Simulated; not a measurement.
**Y: how the settings move a relaxation**

Question: which choices in the input matter for Y?

Method: reference: DFT, LDA, PAW with the program's default frozen-core files, scalar-relativistic; relaxation of cell and atoms.

**What is known from experiment.**

The stable form of yttrium under ordinary conditions is the hcp α phase. Its hexagonal cell is given in a reference work as a = 3.65 Å and c = 5.73 Å [3]. A measurement on yttrium foil by EXAFS at the Y K-edge gives a first-shell Y–Y distance of 3.61 ± 0.01 Å, fitted as one shell of 12 neighbours [7]. In the hcp cell these are six neighbours at the distance a and six slightly closer ones, so the fitted distance is an average over the two sets and agrees with the cell.

The energy needed to separate the crystal into atoms comes from reference works. One gives 100.49 kcal/mol at 0 K and 100.7 kcal/mol at 298.15 K [2]; the difference of about 0.2 kcal/mol reflects the larger heat content of the gas. The formation enthalpy of the atomic gas is also given as 421.3 kJ/mol [1], which matches the room-temperature value. Cohesive energies are listed as 4.37 eV/atom at 0 K, relative to neutral ground-state atoms [5], and as 100.8 kcal/mol [6]; these are the same value in different units. A static calculation leaves out the zero-point motion of the crystal, and its cohesive energy should therefore be compared with the 0 K value raised by roughly 0.02 eV/atom.

The standard entropy at 298 K is 44.4 J/(mol K) [4]. The transition from the α phase to the bcc β phase, which takes place on heating shortly below the melting point, has a compiled enthalpy of 4.99 kJ/mol [4], also given as 5.0 kJ/mol [11].

The compiled densities are 4.47 g/cm³ [10], 4.457 g/cm³ [8] and 4.478 g/cm³ [9]. The first is the usual value and agrees with the cell above; the other two are slightly off, one low and one high.

Sources

[1] a printed reference work, on standard thermodynamic data of minerals and elements
[2] a printed reference work, on thermochemical properties of yttrium and zinc compounds
[3] a printed reference work, on periodic table of element crystal structure data
[4] a printed reference work, on thermodynamic properties of rare-earth metals
[5] a printed reference work, on covalent crystals and cohesive energies of elements
[6] a printed reference work, on crystal bonding, cohesive energies and elasticity of elements
[7] "Local Environment of Sc and Y Dopant Ions in Aluminum Nitride Thin Films" (2024, doi:10.1021/acsaelm.3c01390)
[8] a printed reference work, on nodularising agents and rare earths for cast iron
[9] a printed reference work, on physical and magnetic constants of rare-earth metals
[10] a printed reference work, on physical constants of elements and simple compounds
[11] a printed reference work, on enthalpies of polymorphic transitions in elements and compounds

The runs below aren't set against these values.

### Step 1. The starting structure

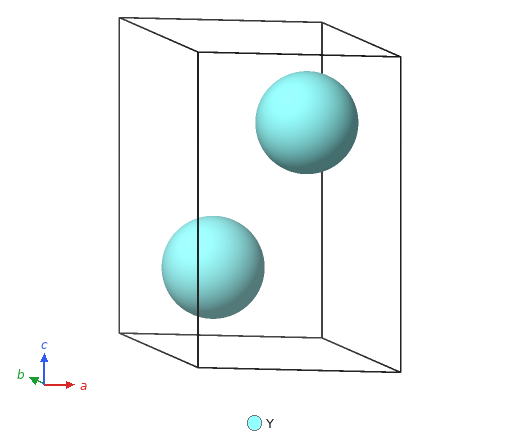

The starting structure, seen slightly off an axis (yttrium light teal).

Coordinates:

```xyz
2
Lattice="3.6474 0.0000 0.0000 -1.8237 3.1587 0.0000 0.0000 0.0000 5.7306" Properties=species:S:1:pos:R:3 pbc="T T T"
Y     0.0000    2.1058    1.4326
Y     1.8237    1.0529    4.2980
```

### Step 2. Reference

input.yaml

```yaml
crystal:
  lattice:
    - [3.64740000002, 0.0, 0.0]
    - [-1.82370000001, 3.15874105778, 0.0]
    - [0.0, 0.0, 5.7306]
  atoms:
    - { symbol: "Y", position: [0.333333333333, 0.666666666667, 0.25] }
    - { symbol: "Y", position: [0.666666666667, 0.333333333333, 0.75] }
kpoints:
  mp_grid: { grid: [14, 14, 8] }
scf:
  occupations: { method: fermi_dirac, width: 0.05 }
hamiltonian:
  xc: lda
  pseudopotentials: { kind: paw }
relax:
  f_tol: 0.002
  max_steps: 80
  cell: {}
output:
  forces: true
  stress: true
  write_density: true
  write_potential: true
  elf: true
  volumetric_format: npy
```

The run is started by

```bash
dft run input.yaml --threads 1 --pin off --max-ram 2560MiB --backend cpu --events-out ev --progress --plain --runs-dir out
```

The main lines of its log:

```text
[...]
Basis set: ecut = 420 eV, 1267 PW (Γ)
[...]
k-points: 120 of 1568
[...]
SCF iter   1: F=—  HF=-7491.051417 eV  |F-HF|=—  |Δ(HF+E_count)|=         —  Δρ=4.73e-3  dr2=4.00e-3  ethr=1.77e-3  ⟨swp⟩=4.4  Hψ=7933  notcnv=0
preconditioner: auto → Kerker (q_TF=auto, 2.272 Å⁻¹)  [metal: Δε(μ)=0.002 eV  Ē_g=2.496 eV  σ=0.050 eV  W_gap=0.01  n_scr=22 (ndim 8)  ℏωp=11.2 eV  f_vac=0.000  D(μ)=3.78/eV (n_scr^D=34)]
SCF iter   2: F=—  HF=-7491.050646 eV  |F-HF|=—  |Δ(HF+E_count)|=   7.70e-4  Δρ=2.52e-3  dr2=1.28e-3  ethr=1.82e-5  ⟨swp⟩=2.9  Hψ=3876  notcnv=0
[...]
relax step   1: F+E_penalty+E_count = -7491.05055519 eV  Δ(F+E_penalty+E_count) = +0.000e0 eV  max|allowed force component| = 1.110e-16 eV/Å  Δτ_max = 0.0000 Å  P = -3.820 GPa  Ω = 66.023 Å³  (6 SCF iters, dr2 threshold 1.00e-7 eV, accepted)
[...]
Basis set: ecut = 420 eV, 1153 PW (Γ)
[...]
relax step   2: F+E_penalty+E_count = -7491.13013287 eV  Δ(F+E_penalty+E_count) = -7.958e-2 eV  max|allowed force component| = 7.401e-17 eV/Å  Δτ_max = 0.0000 Å  P = +0.051 GPa  Ω = 59.793 Å³  energy of the carried Pulay correction = +9.025e-5 eV  (4 SCF iters
[...]
relax step   3: F+E_penalty+E_count = -7491.13014266 eV  Δ(F+E_penalty+E_count) = -9.787e-6 eV  max|allowed force component| = 3.701e-17 eV/Å  Δτ_max = 0.0000 Å  P = -0.005 GPa  Ω = 59.867 Å³  energy of the carried Pulay correction = +8.913e-5 eV  (3 SCF iters
[...]
SCF iter   3: F=—  HF=-7491.130018 eV  |F-HF|=—  |Δ(HF+E_count)|=   3.51e-9  Δρ=6.24e-7  dr2=1.15e-10  ethr=8.57e-11  ⟨swp⟩=2.0  Hψ=2057  notcnv=0
SCF iter   4: F=-7491.130018 eV  HF=-7491.130018 eV  |F-HF|=3.64e-12  |Δ(HF+E_count)|=  2.36e-11  Δρ=1.56e-7  dr2=7.05e-12  ethr=1.00e-12  ⟨swp⟩=6.1  Hψ=8173  notcnv=0
[...]
relax step   4: F+E_penalty+E_count = -7491.13001836 eV  Δ(F+E_penalty+E_count) = +1.243e-4 eV  max|allowed force component| = 3.701e-17 eV/Å  Δτ_max = 0.0000 Å  P = -0.003 GPa  Ω = 59.867 Å³  stress off target by 8.85e-3 GPa  SCF on the basis re-selected at t
[...]
SCF converged after 4 iterations
Free energy (F): -7491.130018 eV
[...]
E sigma→0 (E₀):  -7491.115966 eV
[...]
Fermi energy:    10.167607 eV
[...]
  P = ⅓ Tr σ = -0.0030 GPa (-0.030 kbar)
[...]
--- Relaxed structure (3 steps of the walk, 3 accepted, 1 SCFs on fresh bases) ---
[...]
```

Wall time 16 s (1 thread of Intel Xeon Platinum 8375C at 2.90GHz (Ice Lake), shared host); peak memory 0.44 GiB.

### Step 3. Variant: mp_grid.shift [0.5, 0.5, 0.5], eigensolver.kind davidson, xc revpbe, basis.precision f64

Edit input.yaml of step 2 so:

```diff
@@ -9,7 +9,8 @@
 kpoints:
-  mp_grid: { grid: [14, 14, 8] }
+  mp_grid: { grid: [14, 14, 8], shift: [0.5, 0.5, 0.5] }
 scf:
   occupations: { method: fermi_dirac, width: 0.05 }
+  eigensolver: { kind: davidson }
 hamiltonian:
-  xc: lda
+  xc: revpbe
   pseudopotentials: { kind: paw }
@@ -22,5 +23,3 @@
   stress: true
-  write_density: true
-  write_potential: true
-  elf: true
-  volumetric_format: npy
+basis:
+  precision: f64
```

The run is started by

```bash
dft run input.yaml --threads 1 --pin off --max-ram 2560MiB --backend cpu --events-out ev --progress --plain --runs-dir out
```

The program printed:

```text
Warning: crystal.symmetry: narrowed to the stabiliser of the k-point mesh — unitary ops 24 → 8; excluded 16 operations that carry a point of the 14×14×8 mesh (shift [0.5, 0.5, 0.5]) off the mesh (the run samples exactly the mesh kpoints.mp_grid names, as under crystal.symmetry.detect: false, and its converged state has the mesh's symmetry, not the crystal's; ε∞, the Born charges and the force constants of a linear response (`dielectric:` by the response, `phonons.method: dfpt`) are averaged over those of the crystal's operations that the state keeps within a tolerance, where `mesh_tensors`, `unaveraged_element` or `gamma_mean_max_change_ev_ang2` stands beside them; a row that `dielectric.field_direction` solves alone is averaged likewise, with nothing beside; a Γ-centred mesh of equal divisions is mapped onto itself by every operation and keeps the whole group, as does a half-shifted one under kpoints.further_shifts: images)
Engine: dft
Pseudopotentials: kind: paw
Pseudopotential: Y, paw, valence charge 11, recommended cutoff 420 eV (normal), Y.paw
Functional definition: revPBE
  parameter kappa = 1.245
  parameter beta = 0.06672455060314922
  exchange = pbe_x(kappa = kappa, mu = beta*pi^2/3)
  correlation = pbe_c(beta = beta)
Crystal: 2 atoms, lattice volume = 66.023 Å³
Basis set: ecut = 420 eV, 1267 PW (Γ), exchange–correlation on 50×50×80 points (8 copies of the dense FFT grid, shifted against one another)
Bands: 15, of which v1, the nominal top of the filled ones, is band 11 counted from 1 (10 counted from 0)
Symmetry: 8 space group operations
k-points: 224 of 1568
Non-local potential: Y, projectors of the file, l = 0: 3, l = 1: 2, l = 2: 2, l = 3: 1
PAW form: soft (Blöchl's): semilocal exchange-correlation on the pseudo side does not see the compensation charge
PAW frozen core: Y, regenerated for the run's functional, and the local potential with it (the file was generated under x = pbe(κ = 0.804, μ = 0.2195149727645171), c = pbe(β = 0.06672455060314922))
PAW one-centre angular grid: Y, 590 points (default); XC on 64 Gauss nodes
Initial density: superposition of atomic densities (neutral atoms: chi_scale 0, normalization atom), corrected by the library's trained network
Initial wavefunctions: pseudopotential atomic-orbital guess
Functional: x = revpbe(κ = 1.245, μ = 0.2195149727645171), c = pbe(β = 0.06672455060314922)
SCF iter   1: F=—  HF=-7707.024480 eV  |F-HF|=—  |Δ(HF+E_count)|=         —  Δρ=2.20e-3  dr2=2.06e-3  ethr=1.77e-3  ⟨swp⟩=5.2  Hψ=13675  notcnv=0
preconditioner: auto → Kerker (q_TF=auto, 2.272 Å⁻¹)  [metal: Δε(μ)=0.003 eV  Ē_g=2.529 eV  σ=0.050 eV  W_gap=0.01  n_scr=22 (ndim 8)  ℏωp=11.2 eV  f_vac=0.000  D(μ)=4.22/eV (n_scr^D=36)]
SCF iter   2: F=—  HF=-7707.026238 eV  |F-HF|=—  |Δ(HF+E_count)|=   1.76e-3  Δρ=1.42e-3  dr2=1.03e-3  ethr=9.39e-6  ⟨swp⟩=3.0  Hψ=8129  notcnv=0
iter 3 solved again at ethr=8.35e-8 eV; its pass at ethr=4.66e-6 eV (dr2=1.84e-5 eV) is discarded
SCF iter   3: F=—  HF=-7707.027049 eV  |F-HF|=—  |Δ(HF+E_count)|=   8.11e-4  Δρ=2.41e-4  dr2=1.80e-5  ethr=8.35e-8  ⟨swp⟩=3.2  Hψ=14484  notcnv=0
SCF iter   4: F=—  HF=-7707.027047 eV  |F-HF|=—  |Δ(HF+E_count)|=   2.52e-6  Δρ=4.07e-5  dr2=1.18e-6  ethr=8.17e-8  ⟨swp⟩=2.2  Hψ=6033  notcnv=0
iter 5 did not close the SCF: its close was put off for the readings that it lacked (scf_convergence_deferred on its scf_iter line)
SCF iter   5: F=-7707.027047 eV  HF=-7707.027047 eV  |F-HF|=1.10e-8  |Δ(HF+E_count)|=   2.96e-7  Δρ=1.64e-5  dr2=8.84e-8  ethr=5.35e-9  ⟨swp⟩=3.8  Hψ=7141  notcnv=0
SCF iter   6: F=-7707.027047 eV  HF=-7707.027047 eV  |F-HF|=6.78e-10  |Δ(HF+E_count)|=  6.81e-10  Δρ=2.39e-6  dr2=3.43e-9  ethr=4.02e-10  ⟨swp⟩=3.3  Hψ=6661  notcnv=0
SCF 1 converged in 6 iterations: F = -7707.027047 eV  dr2 = 3.43e-9
  Residual-converged pass: ⟨swp⟩=3.0  Hψ=6951  notcnv=0  max |occ|·‖R‖ = 6.6e-6 eV (tolerance 6.7e-6 eV)  dr2=3.22e-9  dr2_onsite=8.20e-11  max |Δocc| = 2.3e-9
relax step   1: F+E_penalty+E_count = -7707.02704687 eV  Δ(F+E_penalty+E_count) = +0.000e0 eV  max|allowed force component| = 6.224e-4 eV/Å  Δτ_max = 0.0000 Å  P = +0.964 GPa  Ω = 66.023 Å³  (6 SCF iters, dr2 threshold 1.00e-7 eV, accepted)
Crystal: 2 atoms, lattice volume = 67.656 Å³
Basis set: ecut = 420 eV, 1339 PW (Γ), exchange–correlation on 50×50×80 points (8 copies of the dense FFT grid, shifted against one another)
Initial density: handed on by an earlier stage of this run
Initial wavefunctions: those handed on with the density
iter 1 solved again at ethr=1.21e-6 eV; its pass at ethr=1.00e-1 eV (dr2=2.67e-4 eV) is discarded
SCF iter   1: F=—  HF=-7707.032532 eV  |F-HF|=—  |Δ(HF+E_count)|=         —  Δρ=3.69e-4  dr2=5.13e-5  ethr=1.21e-6  ⟨swp⟩=7.8  Hψ=22815  notcnv=0
preconditioner: auto → Kerker (q_TF=auto, 2.262 Å⁻¹)  [metal: Δε(μ)=0.006 eV  Ē_g=2.496 eV  σ=0.050 eV  W_gap=0.03  n_scr=22 (ndim 8)  ℏωp=11.1 eV  f_vac=0.000  D(μ)=4.19/eV (n_scr^D=36)]
SCF iter   2: F=—  HF=-7707.032535 eV  |F-HF|=—  |Δ(HF+E_count)|=   2.88e-6  Δρ=2.21e-4  dr2=2.03e-5  ethr=2.33e-7  ⟨swp⟩=2.3  Hψ=6064  notcnv=0
iter 3 solved again at ethr=2.72e-9 eV; its pass at ethr=9.24e-8 eV (dr2=5.98e-7 eV) is discarded
SCF iter   3: F=—  HF=-7707.032545 eV  |F-HF|=—  |Δ(HF+E_count)|=   9.88e-6  Δρ=2.90e-5  dr2=6.43e-7  ethr=2.72e-9  ⟨swp⟩=3.7  Hψ=13838  notcnv=0
SCF iter   4: F=-7707.032545 eV  HF=-7707.032545 eV  |F-HF|=3.34e-9  |Δ(HF+E_count)|=   6.43e-8  Δρ=5.15e-6  dr2=1.43e-8  ethr=2.72e-9  ⟨swp⟩=3.0  Hψ=8520  notcnv=0
SCF 2 converged in 4 iterations: F = -7707.032545 eV  dr2 = 1.43e-8
  Residual-converged pass: ⟨swp⟩=3.0  Hψ=6659  notcnv=0  max |occ|·‖R‖ = 9.3e-6 eV (tolerance 9.4e-6 eV)  dr2=1.48e-8  dr2_onsite=4.53e-9  max |Δocc| = 4.9e-9
relax step   2: F+E_penalty+E_count = -7707.03254472 eV  Δ(F+E_penalty+E_count) = -5.498e-3 eV  max|allowed force component| = 1.553e-4 eV/Å  Δτ_max = 0.0004 Å  P = -0.027 GPa  Ω = 67.656 Å³  energy of the carried Pulay correction = -4.055e-5 eV  (4 SCF iters, dr2 threshold 2.00e-7 eV, accepted)
Crystal: 2 atoms, lattice volume = 67.624 Å³
iter 1 solved again at ethr=2.07e-6 eV; its pass at ethr=1.00e-1 eV (dr2=4.56e-4 eV) is discarded
SCF iter   1: F=—  HF=-7707.032625 eV  |F-HF|=—  |Δ(HF+E_count)|=         —  Δρ=5.40e-5  dr2=1.21e-6  ethr=2.07e-6  ⟨swp⟩=4.6  Hψ=16308  notcnv=0
preconditioner: auto → Kerker (q_TF=auto, 2.263 Å⁻¹)  [metal: Δε(μ)=0.002 eV  Ē_g=2.498 eV  σ=0.050 eV  W_gap=0.01  n_scr=22 (ndim 8)  ℏωp=11.1 eV  f_vac=0.000  D(μ)=4.17/eV (n_scr^D=36)]
SCF iter   2: F=—  HF=-7707.032618 eV  |F-HF|=—  |Δ(HF+E_count)|=   7.33e-6  Δρ=3.52e-5  dr2=5.12e-7  ethr=5.50e-9  ⟨swp⟩=4.9  Hψ=8265  notcnv=0
iter 3 solved again at ethr=5.95e-11 eV; its pass at ethr=2.33e-9 eV (dr2=1.31e-8 eV) is discarded
SCF iter   3: F=-7707.032618 eV  HF=-7707.032618 eV  |F-HF|=3.37e-9  |Δ(HF+E_count)|=   1.98e-7  Δρ=4.82e-6  dr2=1.35e-8  ethr=5.95e-11  ⟨swp⟩=3.6  Hψ=13590  notcnv=0
SCF 3 converged in 3 iterations: F = -7707.032618 eV  dr2 = 1.35e-8
  Residual-converged pass: ⟨swp⟩=3.0  Hψ=6470  notcnv=0  max |occ|·‖R‖ = 4.7e-6 eV (tolerance 4.7e-6 eV)  dr2=1.39e-8  dr2_onsite=6.95e-10  max |Δocc| = 3.1e-10
relax step   3: F+E_penalty+E_count = -7707.03261823 eV  Δ(F+E_penalty+E_count) = -7.350e-5 eV  max|allowed force component| = 5.031e-5 eV/Å  Δτ_max = 0.0001 Å  P = -0.009 GPa  Ω = 67.624 Å³  energy of the carried Pulay correction = -3.984e-5 eV  (3 SCF iters, dr2 threshold 5.02e-8 eV, accepted)
Initial wavefunctions: pseudopotential atomic-orbital guess (no wavefunctions were taken with the density)
iter 1 solved again at ethr=1.08e-6 eV; its pass at ethr=1.00e-1 eV (dr2=2.37e-4 eV) is discarded
SCF iter   1: F=—  HF=-7707.032663 eV  |F-HF|=—  |Δ(HF+E_count)|=         —  Δρ=1.59e-5  dr2=5.17e-8  ethr=1.08e-6  ⟨swp⟩=8.4  Hψ=26306  notcnv=0
iter 2 solved again at ethr=2.25e-11 eV; its pass at ethr=2.35e-10 eV (dr2=4.94e-9 eV) is discarded
SCF iter   2: F=—  HF=-7707.032656 eV  |F-HF|=—  |Δ(HF+E_count)|=   6.99e-6  Δρ=7.47e-6  dr2=4.94e-9  ethr=2.25e-11  ⟨swp⟩=2.1  Hψ=18299  notcnv=0
SCF iter   3: F=—  HF=-7707.032656 eV  |F-HF|=—  |Δ(HF+E_count)|=   1.27e-7  Δρ=3.62e-6  dr2=1.82e-9  ethr=2.25e-11  ⟨swp⟩=2.0  Hψ=5993  notcnv=0
SCF iter   4: F=—  HF=-7707.032656 eV  |F-HF|=—  |Δ(HF+E_count)|=   2.59e-8  Δρ=1.82e-6  dr2=3.80e-10  ethr=8.28e-12  ⟨swp⟩=2.3  Hψ=6081  notcnv=0
SCF iter   5: F=-7707.032656 eV  HF=-7707.032656 eV  |F-HF|=3.86e-10  |Δ(HF+E_count)|=   9.02e-9  Δρ=3.74e-7  dr2=1.81e-11  ethr=1.73e-12  ⟨swp⟩=3.3  Hψ=6804  notcnv=0
SCF 4 converged in 5 iterations: F = -7707.032656 eV  dr2 = 1.81e-11
  Residual-converged pass: ⟨swp⟩=5.0  Hψ=11312  notcnv=0  max |occ|·‖R‖ = 1.0e-8 eV (tolerance 1.0e-8 eV)  dr2=1.79e-11  dr2_onsite=7.65e-13  max |Δocc| = 1.0e-10
relax step   4: F+E_penalty+E_count = -7707.03265618 eV  Δ(F+E_penalty+E_count) = -3.796e-5 eV  max|allowed force component| = 4.471e-5 eV/Å  Δτ_max = 0.0000 Å  P = -0.010 GPa  Ω = 67.624 Å³  stress off target by 3.91e-2 GPa  SCF on the basis re-selected at this cell (its energy is not comparable with the rows above)  (5 SCF iters)
basis re-selected at this cell: Δ(F+E_penalty+E_count) = -3.796e-5 eV, ΔP = -0.000 GPa vs the last step (what re-selecting the basis moved, of the pressure what is left beyond the Pulay correction that the steps carried, after the strain that the cell walked since its last selection, with what the two solves' SCF thresholds leave and, on support functions, any second-order correction that the steps lacked; it is no measure of the basis error at this ecutwfc). This SCF's stress stands 3.91e-2 GPa from its target on what of the cell is left free (relax.cell.stress_tol is 5.00e-2 GPa) and its largest allowed force component is 4.47e-5 eV/Å (relax.f_tol is 2.00e-3 eV/Å): within both
SCF converged after 5 iterations
Free energy (F): -7707.032656 eV
Harris-Foulkes:  -7707.032656 eV  (|F-HF|=3.86e-10)
Internal energy: -7706.998883 eV  (E = F + TS)
E sigma→0 (E₀):  -7707.015770 eV
Entropy (-TS):   -0.033773 eV (-16.887 meV/atom)
Fermi energy:    9.080675 eV
--- Per-component energies (eV) ---
  E_band       = -250.927548
  E_kinetic    = 607.887847
  E_local      = -1248.710519  (includes V_loc(G=0)·N_el)
  E_nonlocal   = 98.817260
  E_hartree    = 396.388904
  E_xc         = -346.005728
  E_vxc        = -396.413380  (∫ρ·V_xc dr)
  E_paw        = -5659.578788  (= ΣΔE_a)
  E_vpaw       = -105.286626  (= ΣTr[D̂ρ^β])
  E_aug_tail   = 0.000007  (compensation charges beyond the density's cutoff)
  E_ewald      = -1555.694429
  E_core_change = -0.103437  (= ΣΔE_core)
  E_smearing   = -0.033773  (= −TS)
  E_closure    = 0.000000  (closes the sum)
  Σ components = -7707.032656   (vs F -7707.032656, Δ=0.00e0)
--- Forces (eV/Å), atoms counted from 1 ---
  atom   1  Y      0.00004471    -0.00002581     0.00000000
  atom   2  Y     -0.00004471     0.00002581     0.00000000
  max |Σ_I F_I| component: 0.00e0 eV/Å
--- Stress (GPa, compression-positive) ---
        0.005554      -0.000568       0.000000
       -0.000568       0.004898       0.000000
        0.000000       0.000000      -0.039097
  P = ⅓ Tr σ = -0.0095 GPa (-0.095 kbar)
--- Relaxed structure (3 steps of the walk, 3 accepted, 1 SCFs on fresh bases) ---
  F+E_penalty+E_count = -7707.03265618 eV   max|allowed force component| = 4.471e-5 eV/Å   (the final SCF, on the basis selected at the relaxed cell)
  cell:  # Å, volume = 67.6242 Å³
    - [3.6888264850934114, -0.00010491513477208221, 0.0]
    - [-1.8445041017186599, 3.194564988676367, 0.0]
    - [0.0, 0.0, 5.738640815967432]
  atoms:
    - { symbol: Y, position: [0.3334046672772058, 0.6665953327227943, 0.24999999999999997] }
    - { symbol: Y, position: [0.6665953327227941, 0.3334046672772058, 0.7499999999999999] }
```

Wall time 32 s (1 thread of Intel Xeon Platinum 8375C at 2.90GHz (Ice Lake), shared host); peak memory 0.47 GiB.

A change of functional puts the total energy on another scale; the final volume goes from 59.87 to 67.62 Å³. The k-point mesh changed too.

### Step 4. Comparison

```csv
run,ending,energy change,pressure (GPa),gap (eV),force (eV/Å),cycles,time
reference,converged,-,0.0,0.00,0.00,17,16 s
"1: mp_grid.shift [0.5, 0.5, 0.5], eigensolver.kind davidson, xc revpbe, basis.precision f64",converged,not comparable,0.0,0.00,0.00,18,32 s
```

Times don't compare one to one where runs were asked for different outputs or read a saved state (see the inputs); cycles may leave out searches for a lower state.

What this shows: After a change of functional the difference of the totals has no physical meaning; the final volume goes from 59.87 to 67.62 Å³. The k-point mesh changed too.
